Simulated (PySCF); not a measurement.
# CN (SMILES [C]#N): UMP2/STO-3G

Aim: the vertical doublet–quartet gap of CN at UMP2/STO-3G, from 2 runs. The job is set up through a Python script.

The calculation is run with PySCF 2.14.0.

20 further runs of the same task are left out: 6 that didn't finish, 14 set aside as unsound or not needed.

**What is known from experiment.**

**Q: What is the bond length?**
A: Reference works give 1.1718 Å for the gas-phase molecule in its ²Σ ground state [1, 2]. This is the equilibrium separation, derived from molecular spectroscopy [1].

**Q: Where does the C–N stretch lie?**
A: The compiled harmonic wavenumber of gaseous ¹²C¹⁴N is 2068.705 cm⁻¹ [1], the value to set beside a harmonic calculation. Anharmonicity lowers the observed fundamental by roughly 26 cm⁻¹. A gas-phase fundamental of 2046.16 cm⁻¹, quoted from earlier work [4], lies only 22.5 cm⁻¹ below the harmonic value and so appears about 4 cm⁻¹ too high. In solid argon, infrared spectra place the band at 2044.4 cm⁻¹ [3, 4], and that of ¹³CN at 2002.2 cm⁻¹ [4]. These are fundamentals of the trapped radical, which the matrix may shift slightly from the gas.

**Q: What is known of electronic excitation, ionisation and electron attachment?**
A: Laser-induced fluorescence in acetonitrile or methane/nitrogen plasmas excites the B ²Σ⁺ ← X ²Σ⁺ transition at 387 nm [7]; this is a pump wavelength, not a measured absorption maximum. The compiled first ionisation energy is 14 eV [11], a rounded value. For the electron affinity, reference works give 3.82 eV [5] and 3.862 eV [6]; the second agrees with the accepted value, while the first is older and slightly low.

**Q: How strong is the bond, and what is the enthalpy of formation?**
A: The compiled dissociation energy D₀ is 755.6 kJ/mol [10], roughly 10 kJ/mol above the value now accepted. Compiled enthalpies of formation of the gas are 423 ± 4 kJ/mol [8] and, at 0 K, 456 ± 12 kJ/mol [9]. Both are old values, lying on either side of the roughly 440 kJ/mol now accepted, and the difference between them is far too large to come from temperature. None of these three energies is suited to a fine test.

Sources

[1] a printed reference work, on spectroscopic constants of diatomic molecules
[2] a printed reference work, on bond properties of heteronuclear diatomic molecules
[3] "Cyanides, Isocyanides, and Hydrides of Zn, Cd and Hg from Metal Atom and HCN Reactions: Matrix Infrared Spectra and Electronic Structure Calculations" (2021, doi:10.1002/cphc.202100011)
[4] "(Noble Gas) n ‐NC+ Molecular Ions in Noble Gas Matrices: Matrix Infrared Spectra and Electronic Structure Calculations" (2021, doi:10.1002/chem.202103142)
[5] a printed reference work, on molecular dipole moments, polarizabilities and electron affinities
[6] a printed reference work, on electron affinities and ionization of atoms and molecules
[7] a printed reference work, on laser-induced fluorescence detection of plasma species
[8] a printed reference work, on thermochemical and electrochemical data tables
[9] a printed reference work, on standard thermodynamic properties of substances
[10] a printed reference work, on spatial-energy parameters and molecular dissociation energies
[11] a printed reference work, on molecular orbital description of homonuclear diatomic molecules

The runs below aren't set against these values.

## Step 1: Starting point

CN: 2 atoms, total charge 0, spin state doublet. As SMILES, `[C]#N`. The shape is that of a PBE0-D4/def2-TZVP optimisation.

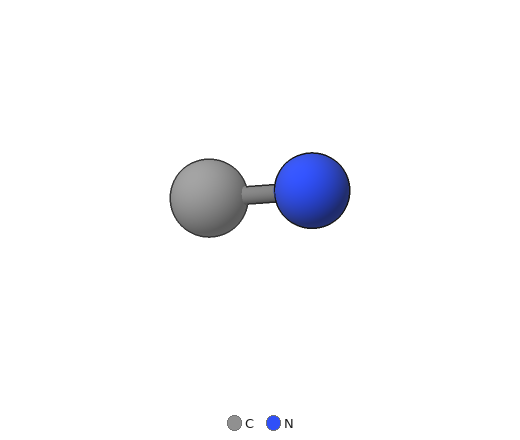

The structure, seen from a chosen angle (carbon grey, nitrogen blue).

## Step 2: A single-point energy at UMP2/STO-3G

Contents of run.py:

```python
from pyscf import gto, scf, mp

mol = gto.M(
    atom=[
    ('C', (0.495600, -0.160400, 0.255200)),
    ('N', (-0.495600, 0.160400, -0.255200)),
],
    spin=1,
    max_memory=1860,
    verbose=3,
    basis='sto-3g',
)

mf = scf.UHF(mol)
mf.conv_tol = 1e-10
mf.kernel()
if not mf.converged:
    mf = mf.newton().run(mf.mo_coeff, mf.mo_occ)

pt = mp.MP2(mf, frozen=2).run()
e_tot = pt.e_tot
print('E = %.10f Eh' % e_tot)
```

Run with:

```sh
$ OMP_NUM_THREADS=1 python run.py
```

Output:

```text
SCF not converged.
SCF energy = -90.9812052547381 after 50 cycles  <S^2> = 0.83844575  2S+1 = 2.0865721
converged SCF energy = -91.0190396036826  <S^2> = 1.2198708  2S+1 = 2.4247645
E(UMP2) = -91.1141347099274  E_corr = -0.0950951062448
E(SCS-UMP2) = -91.1115467243622  E_corr = -0.0925071206796298
E = -91.1141347099 Eh
```

Wall time 0.95 s (1 thread of Arm Neoverse V1, shared host); peak memory 0.12 GiB.

## Step 3: The quartet, same level

Contents of job.py:

```python
from pyscf import gto, scf, mp

mol = gto.Mole()
mol.atom = 'C 0.495600 -0.160400 0.255200; N -0.495600 0.160400 -0.255200'
mol.basis = 'sto-3g'
mol.verbose = 3
mol.max_memory = 1860
mol.spin = 3
mol.build()

calc0 = scf.UHF(mol)
calc0.conv_tol = 1e-10
calc0.kernel()
if not calc0.converged:
    calc0 = calc0.newton().run(calc0.mo_coeff, calc0.mo_occ)

pt = mp.MP2(calc0, frozen=2).run()
e_tot = pt.e_tot
print('E(%s) = %.9f' % ('MP2', e_tot))
```

Run with:

```sh
$ OMP_NUM_THREADS=1 python job.py
```

Output:

```text
WARN: HOMO 0.242557070048411 >= LUMO -0.323540657696358

converged SCF energy = -90.8075435232443  <S^2> = 3.8746752  2S+1 = 4.0618593
E(UMP2) = -90.8562232814903  E_corr = -0.0486797582459898
E(SCS-UMP2) = -90.8584615333179  E_corr = -0.0509180100735917
E(MP2) = -90.856223281
```

It took 0.87 s on 1 thread of Arm Neoverse V1, shared host; peak memory 0.12 GiB.

## Step 4: Outcome

At UMP2/STO-3G, 2 core orbitals frozen:

```
                                                           quantity         value
                                              doublet: total energy  -91.11413 Eh
                      doublet: dipole moment (Hartree–Fock density)        1.91 D
doublet: HOMO energy (Hartree–Fock orbitals) (highest over α and β)     -12.63 eV
 doublet: LUMO energy (Hartree–Fock orbitals) (lowest over α and β)       3.63 eV
               doublet: correlation energy (2 core orbitals frozen)     -95.1 mEh
                         doublet: ⟨S²⟩ of the reference determinant         1.220
                                              quartet: total energy  -90.85622 Eh
                      quartet: dipole moment (Hartree–Fock density)        1.77 D
quartet: HOMO energy (Hartree–Fock orbitals) (highest over α and β)      -6.33 eV
 quartet: LUMO energy (Hartree–Fock orbitals) (lowest over α and β)       3.46 eV
               quartet: correlation energy (2 core orbitals frozen)     -48.7 mEh
                         quartet: ⟨S²⟩ of the reference determinant         3.875
                   vertical energy of the quartet above the doublet      7.018 eV
```

In words: At this shape the quartet lies 7.02 eV (677 kJ/mol) above the doublet. In a minimal basis such a difference can be off by several eV, whatever the method. ⟨S²⟩ (doublet) is 1.22 where a pure doublet has 0.75: the reference is spin-contaminated. ⟨S²⟩ (quartet) is 3.87 where a pure quartet has 3.75: the reference is spin-contaminated.
